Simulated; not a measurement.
# AgF: the potential curve near its minimum

Aim: the potential curve near its minimum, for AgF, with the cost of each level.

Computed with an electronic-structure code (the levels named in each step, unless a step's input says otherwise).

**Experimental background.**

From a printed reference work, data compilation, for the gas of AgF: rotational constant 0.265702 cm⁻¹.

From Liu, Meijer, Perez-Rios, Phys. Chem. Chem. Phys. 22 (2020) 24191, for the gas of AgF: dipole moment 6.22 D.

The runs below are set against these values where they give the same quantity.

### Step 1. The system as given

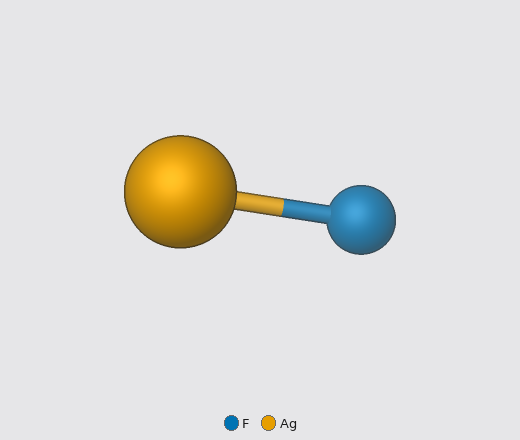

The starting structure, seen from a chosen angle (fluorine blue, silver amber).

As a file:

```xyz
2

F     0.0000    0.0000    0.0000
Ag    0.0000    0.0000    1.9710
```

### Step 2. A rough first relaxation, PBE-D4/def2-SVP

Input file input.yaml:

```yaml
crystal:
  periodic: [false, false, false]
  atoms:
    - { symbol: F, position_ang: [0.0, 0.0, 0.0] }
    - { symbol: Ag, position_ang: [0.0, 0.0, 1.97096] }
basis:
  gaussian: { orbitals: def2-SVP }
hamiltonian:
  xc: pbe
  dispersion: d4
relax:
  f_tol: 0.03
  max_steps: 200
```

On the command line:

```sh
> dft run input.yaml --threads 2 --pin off --max-ram 5120MiB --backend cpu --events-out ev --progress --plain --runs-dir out
```

What it wrote, cut to the lines that bear on the results:

```text
Warning: RAYON_NUM_THREADS=2 ignored (pool sized by the plan → 2); use --threads N
[...]
Functional definition: PBE
[...]
430 factors; their error is unknown
[...]
mean field -6710.76078635 eV, -246.6159101813 hartree, gradient 6.3e-6 eV, S^2 0.000000; 0 other end points of the search recorded, 0 dependent functions left out
[...]
reference -6710.76082518 eV, -246.6159116084 hartree; 14, 14 occupied and 31, 31 virtual orbitals, 430 factors
relax step   1: F+E_penalty+E_count = -6710.77790372 eV  Δ(F+E_penalty+E_count) = +0.000e0 eV  max|allowed force component| = 1.335e-1 eV/Å  Δτ_max = 0.0000 Å  (28 SCF iters, accepted)
[...]
relax step   2: F+E_penalty+E_count = -6710.77840506 eV  Δ(F+E_penalty+E_count) = -5.013e-4 eV  max|allowed force component| = 3.919e-2 eV/Å  Δτ_max = 0.0029 Å  (25 SCF iters, accepted)
[...]
relax step   3: F+E_penalty+E_count = -6710.77845337 eV  Δ(F+E_penalty+E_count) = -4.831e-5 eV  max|allowed force component| = 3.467e-4 eV/Å  Δτ_max = 0.0012 Å  (25 SCF iters, accepted)
430 factors; their error is unknown
[...]
mean field -6710.76134051 eV, -246.6159305462 hartree, gradient 8.9e-5 eV, S^2 0.000000; 1 other end points of the search recorded, 0 dependent functions left out
[...]
reference -6710.76137933 eV, -246.6159319729 hartree; 14, 14 occupied and 31, 31 virtual orbitals, 430 factors
Total energy: -6710.77849220 eV, -246.6165608592 hartree
Atom 0 at    -0.000000    -0.000000    -0.004135 Å, force     0.000000    -0.000000    -0.000347 eV/Å
Atom 1 at     0.000000     0.000000     1.975095 Å, force    -0.000000     0.000000     0.000347 eV/Å
Dipole moment:     0.000000     0.000000     0.946278 e Å
```

Run time: 2.5 s. Hardware: 2 threads of Arm Neoverse V1, shared host; peak memory 0.091 GiB.

Relaxation path:

| step | energy from step 1 (eV) | largest force component (eV/Å) |
| --- | --- | --- |
| 1 | 0.0000 | 0.1335 |
| 2 | -0.0005 | 0.0392 |
| 3 | -0.0005 | 0.0003 |

Step 1 is the start.

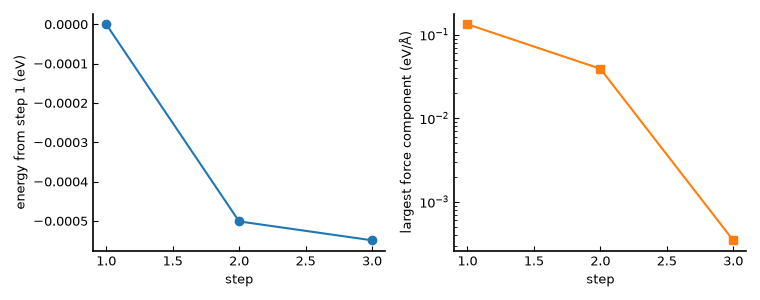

Energy and largest force along the relaxation.

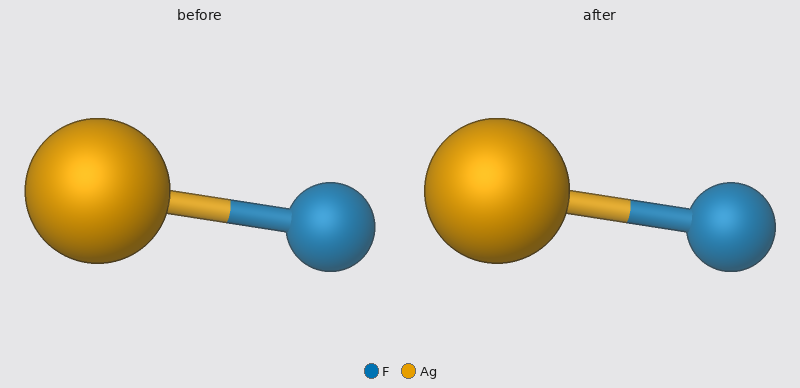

The structure before (left) and after (right) the relaxation, drawn at the same scale. The change is too small to see at this scale.

Before: Bond lengths: F1–Ag2 1.971 Å.

After: Bond lengths: F1–Ag2 1.979 Å.

### Step 3. Relaxation, PBE0-D4/def2-TZVPP

Input file input.yaml:

```yaml
crystal:
  periodic: [false, false, false]
  atoms:
    - { symbol: F, position_ang: [0.0, 0.0, -0.00413531] }
    - { symbol: Ag, position_ang: [0.0, 0.0, 1.97509531] }
basis:
  gaussian: { orbitals: def2-TZVPP }
hamiltonian:
  xc: pbe0
  dispersion: d4
relax:
  f_tol: 0.002
  max_steps: 150
```

On the command line:

```sh
> dft run input.yaml --threads 2 --pin off --max-ram 5120MiB --backend cpu --events-out ev --progress --plain --runs-dir out
```

What it wrote, cut to the lines that bear on the results:

```text
Warning: RAYON_NUM_THREADS=2 ignored (pool sized by the plan → 2); use --threads N
[...]
Functional definition: PBE0
[...]
542 factors; their error is unknown
[...]
mean field -6714.70673326 eV, -246.7609210557 hartree, gradient 5.9e-5 eV, S^2 0.000000; 0 other end points of the search recorded, 0 dependent functions left out
[...]
reference -6714.70676748 eV, -246.7609223133 hartree; 14, 14 occupied and 73, 73 virtual orbitals, 542 factors
[...]
reference -6714.70679361 eV, -246.7609232735 hartree; 14, 14 occupied and 73, 73 virtual orbitals, 542 factors
Total energy: -6714.72088753 eV, -246.7614412153 hartree
Atom 0 at    -0.000000    -0.000000    -0.005053 Å, force     0.000000     0.000000    -0.000018 eV/Å
Atom 1 at     0.000000     0.000000     1.976013 Å, force    -0.000000    -0.000000     0.000018 eV/Å
Dipole moment:    -0.000000    -0.000000     1.191682 e Å
```

Run time: 3.6 s. Hardware: 2 threads of Arm Neoverse V1, shared host; peak memory 0.13 GiB.

The steps of the relaxation:

```
step  energy from step 1 (eV)  largest force component (eV/Å)
   1                   0.0000                          0.0280
   2                   0.0000                          0.0087
   3                   0.0000                          0.0000
```

Step 1 is the start.

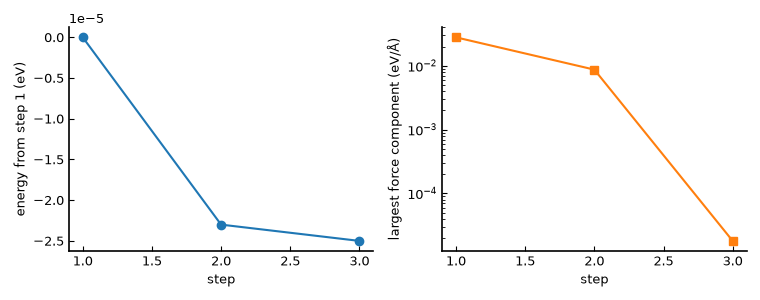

Energy and largest force along the relaxation.

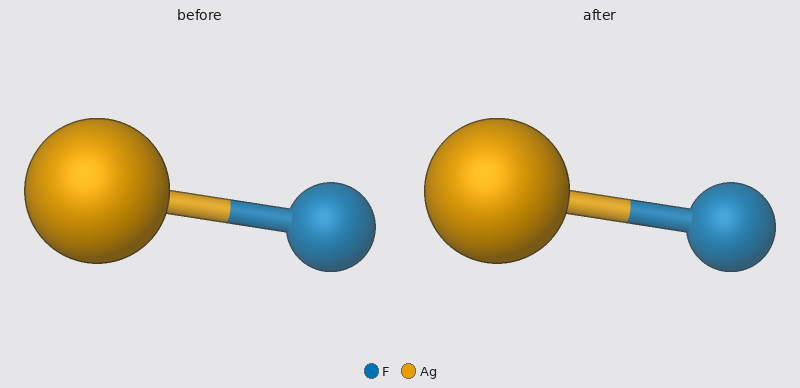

The structure before (left) and after (right) the relaxation, drawn at the same scale. The change is too small to see at this scale.

Before: Bond lengths: F1–Ag2 1.979 Å.

After: Bond lengths: F1–Ag2 1.981 Å.

### Step 4. Bond length 1.7433 Å, PBE0-D4/def2-QZVPP

Input file input.yaml:

```yaml
crystal:
  periodic: [false, false, false]
  atoms:
    - { symbol: F, position_ang: [0.0, 0.0, 0.0] }
    - { symbol: Ag, position_ang: [0.0, 0.0, 1.7433] }
basis:
  gaussian: { orbitals: def2-QZVPP.json }
hamiltonian:
  xc: pbe0
  dispersion: d4
```

On the command line:

```sh
> dft run input.yaml --threads 2 --pin off --max-ram 5120MiB --backend cpu --events-out ev --progress --plain --runs-dir out
```

What it wrote, cut to the lines that bear on the results:

```text
Warning: RAYON_NUM_THREADS=2 ignored (pool sized by the plan → 2); use --threads N
[...]
Functional definition: PBE0
[...]
645 factors; their error is unknown
[...]
mean field -6714.30429811 eV, -246.7461318366 hartree, gradient 1.5e-5 eV, S^2 0.000000; 0 other end points of the search recorded, 0 dependent functions left out
reference -6714.30432879 eV, -246.7461329640 hartree; 14, 14 occupied and 131, 131 virtual orbitals, 645 factors
Total energy: -6714.31858687 eV, -246.7466569389 hartree
```

Wall time 2 s (2 threads of Arm Neoverse V1, shared host); peak memory 0.19 GiB.

### Step 5. Bond length 1.8226 Å, PBE0-D4/def2-QZVPP

Edit input.yaml of step 4 so:

```diff
@@ -4,3 +4,3 @@
     - { symbol: F, position_ang: [0.0, 0.0, 0.0] }
-    - { symbol: Ag, position_ang: [0.0, 0.0, 1.7433] }
+    - { symbol: Ag, position_ang: [0.0, 0.0, 1.8226] }
 basis:
```

On the command line:

```sh
> dft run input.yaml --threads 2 --pin off --max-ram 5120MiB --backend cpu --events-out ev --progress --plain --runs-dir out
```

What it wrote, cut to the lines that bear on the results:

```text
Warning: RAYON_NUM_THREADS=2 ignored (pool sized by the plan → 2); use --threads N
[...]
Functional definition: PBE0
[...]
645 factors; their error is unknown
[...]
mean field -6714.71383917 eV, -246.7611821931 hartree, gradient 6.5e-5 eV, S^2 0.000000; 0 other end points of the search recorded, 0 dependent functions left out
reference -6714.71387085 eV, -246.7611833573 hartree; 14, 14 occupied and 131, 131 virtual orbitals, 645 factors
Total energy: -6714.72806008 eV, -246.7617048018 hartree
```

It took 1.9 s on 2 threads of Arm Neoverse V1, shared host; peak memory 0.19 GiB.

### Step 6. Bond length 1.8919 Å, PBE0-D4/def2-QZVPP

Edit input.yaml of step 5 so:

```diff
@@ -4,3 +4,3 @@
     - { symbol: F, position_ang: [0.0, 0.0, 0.0] }
-    - { symbol: Ag, position_ang: [0.0, 0.0, 1.8226] }
+    - { symbol: Ag, position_ang: [0.0, 0.0, 1.8919] }
 basis:
```

On the command line:

```sh
> dft run input.yaml --threads 2 --pin off --max-ram 5120MiB --backend cpu --events-out ev --progress --plain --runs-dir out
```

What it wrote, cut to the lines that bear on the results:

```text
Warning: RAYON_NUM_THREADS=2 ignored (pool sized by the plan → 2); use --threads N
[...]
Functional definition: PBE0
[...]
645 factors; their error is unknown
[...]
mean field -6714.89749804 eV, -246.7679315318 hartree, gradient 5.2e-5 eV, S^2 0.000000; 0 other end points of the search recorded, 0 dependent functions left out
reference -6714.89753064 eV, -246.7679327300 hartree; 14, 14 occupied and 131, 131 virtual orbitals, 645 factors
Total energy: -6714.91166810 eV, -246.7684522720 hartree
```

Wall time 1.6 s (2 threads of Arm Neoverse V1, shared host); peak memory 0.19 GiB.

### Step 7. Bond length 1.9414 Å, PBE0-D4/def2-QZVPP

Edit input.yaml of step 6 so:

```diff
@@ -4,3 +4,3 @@
     - { symbol: F, position_ang: [0.0, 0.0, 0.0] }
-    - { symbol: Ag, position_ang: [0.0, 0.0, 1.8919] }
+    - { symbol: Ag, position_ang: [0.0, 0.0, 1.9414] }
 basis:
```

On the command line:

```sh
> dft run input.yaml --threads 2 --pin off --max-ram 5120MiB --backend cpu --events-out ev --progress --plain --runs-dir out
```

What it wrote, cut to the lines that bear on the results:

```text
Warning: RAYON_NUM_THREADS=2 ignored (pool sized by the plan → 2); use --threads N
[...]
Functional definition: PBE0
[...]
645 factors; their error is unknown
[...]
mean field -6714.95621532 eV, -246.7700893523 hartree, gradient 4.2e-5 eV, S^2 0.000000; 0 other end points of the search recorded, 0 dependent functions left out
reference -6714.95624861 eV, -246.7700905756 hartree; 14, 14 occupied and 131, 131 virtual orbitals, 645 factors
Total energy: -6714.97035740 eV, -246.7706090642 hartree
```

Run time: 1.5 s. Hardware: 2 threads of Arm Neoverse V1, shared host; peak memory 0.19 GiB.

### Step 8. Bond length 1.9811 Å, PBE0-D4/def2-QZVPP

Edit input.yaml of step 7 so:

```diff
@@ -4,3 +4,3 @@
     - { symbol: F, position_ang: [0.0, 0.0, 0.0] }
-    - { symbol: Ag, position_ang: [0.0, 0.0, 1.9414] }
+    - { symbol: Ag, position_ang: [0.0, 0.0, 1.9811] }
 basis:
```

On the command line:

```sh
> dft run input.yaml --threads 2 --pin off --max-ram 5120MiB --backend cpu --events-out ev --progress --plain --runs-dir out
```

What it wrote, cut to the lines that bear on the results:

```text
Warning: RAYON_NUM_THREADS=2 ignored (pool sized by the plan → 2); use --threads N
[...]
Functional definition: PBE0
[...]
645 factors; their error is unknown
[...]
mean field -6714.96966019 eV, -246.7705834420 hartree, gradient 3.7e-5 eV, S^2 0.000000; 0 other end points of the search recorded, 0 dependent functions left out
reference -6714.96969405 eV, -246.7705846864 hartree; 14, 14 occupied and 131, 131 virtual orbitals, 645 factors
Total energy: -6714.98378796 eV, -246.7711026279 hartree
```

It took 1.6 s on 2 threads of Arm Neoverse V1, shared host; peak memory 0.19 GiB.

### Step 9. Bond length 2.0306 Å, PBE0-D4/def2-QZVPP

Edit input.yaml of step 8 so:

```diff
@@ -4,3 +4,3 @@
     - { symbol: F, position_ang: [0.0, 0.0, 0.0] }
-    - { symbol: Ag, position_ang: [0.0, 0.0, 1.9811] }
+    - { symbol: Ag, position_ang: [0.0, 0.0, 2.0306] }
 basis:
```

On the command line:

```sh
> dft run input.yaml --threads 2 --pin off --max-ram 5120MiB --backend cpu --events-out ev --progress --plain --runs-dir out
```

What it wrote, cut to the lines that bear on the results:

```text
Warning: RAYON_NUM_THREADS=2 ignored (pool sized by the plan → 2); use --threads N
[...]
Functional definition: PBE0
[...]
645 factors; their error is unknown
[...]
mean field -6714.95316287 eV, -246.7699771768 hartree, gradient 4.4e-5 eV, S^2 0.000000; 0 other end points of the search recorded, 0 dependent functions left out
reference -6714.95319748 eV, -246.7699784486 hartree; 14, 14 occupied and 131, 131 virtual orbitals, 645 factors
Total energy: -6714.96728874 eV, -246.7704962930 hartree
```

Wall time 1.6 s (2 threads of Arm Neoverse V1, shared host); peak memory 0.19 GiB.

### Step 10. Bond length 2.09 Å, PBE0-D4/def2-QZVPP

Edit input.yaml of step 9 so:

```diff
@@ -4,3 +4,3 @@
     - { symbol: F, position_ang: [0.0, 0.0, 0.0] }
-    - { symbol: Ag, position_ang: [0.0, 0.0, 2.0306] }
+    - { symbol: Ag, position_ang: [0.0, 0.0, 2.09] }
 basis:
```

On the command line:

```sh
> dft run input.yaml --threads 2 --pin off --max-ram 5120MiB --backend cpu --events-out ev --progress --plain --runs-dir out
```

What it wrote, cut to the lines that bear on the results:

```text
Warning: RAYON_NUM_THREADS=2 ignored (pool sized by the plan → 2); use --threads N
[...]
Functional definition: PBE0
[...]
645 factors; their error is unknown
[...]
mean field -6714.89556949 eV, -246.7678606591 hartree, gradient 4.1e-5 eV, S^2 0.000000; 0 other end points of the search recorded, 0 dependent functions left out
reference -6714.89560505 eV, -246.7678619659 hartree; 14, 14 occupied and 131, 131 virtual orbitals, 645 factors
Total energy: -6714.90973234 eV, -246.7683811343 hartree
```

It took 1.7 s on 2 threads of Arm Neoverse V1, shared host; peak memory 0.19 GiB.

### Step 11. Bond length 2.1594 Å, PBE0-D4/def2-QZVPP

Edit input.yaml of step 10 so:

```diff
@@ -4,3 +4,3 @@
     - { symbol: F, position_ang: [0.0, 0.0, 0.0] }
-    - { symbol: Ag, position_ang: [0.0, 0.0, 2.09] }
+    - { symbol: Ag, position_ang: [0.0, 0.0, 2.1594] }
 basis:
```

On the command line:

```sh
> dft run input.yaml --threads 2 --pin off --max-ram 5120MiB --backend cpu --events-out ev --progress --plain --runs-dir out
```

What it wrote, cut to the lines that bear on the results:

```text
Warning: RAYON_NUM_THREADS=2 ignored (pool sized by the plan → 2); use --threads N
[...]
Functional definition: PBE0
[...]
645 factors; their error is unknown
[...]
mean field -6714.79037854 eV, -246.7639949629 hartree, gradient 3.3e-5 eV, S^2 0.000000; 0 other end points of the search recorded, 0 dependent functions left out
reference -6714.79041526 eV, -246.7639963125 hartree; 14, 14 occupied and 131, 131 virtual orbitals, 645 factors
Total energy: -6714.80468721 eV, -246.7645207970 hartree
```

Run time: 1.5 s. Hardware: 2 threads of Arm Neoverse V1, shared host; peak memory 0.19 GiB.

### Step 12. Bond length 2.2584 Å, PBE0-D4/def2-QZVPP

Edit input.yaml of step 11 so:

```diff
@@ -4,3 +4,3 @@
     - { symbol: F, position_ang: [0.0, 0.0, 0.0] }
-    - { symbol: Ag, position_ang: [0.0, 0.0, 2.1594] }
+    - { symbol: Ag, position_ang: [0.0, 0.0, 2.2584] }
 basis:
```

On the command line:

```sh
> dft run input.yaml --threads 2 --pin off --max-ram 5120MiB --backend cpu --events-out ev --progress --plain --runs-dir out
```

What it wrote, cut to the lines that bear on the results:

```text
Warning: RAYON_NUM_THREADS=2 ignored (pool sized by the plan → 2); use --threads N
[...]
Functional definition: PBE0
[...]
645 factors; their error is unknown
[...]
mean field -6714.59480752 eV, -246.7568078605 hartree, gradient 3.7e-5 eV, S^2 0.000000; 0 other end points of the search recorded, 0 dependent functions left out
reference -6714.59484592 eV, -246.7568092718 hartree; 14, 14 occupied and 131, 131 virtual orbitals, 645 factors
Total energy: -6714.60970619 eV, -246.7573553765 hartree
```

Wall time 1.5 s (2 threads of Arm Neoverse V1, shared host); peak memory 0.19 GiB.

(Part 1 of 3 ends here.)
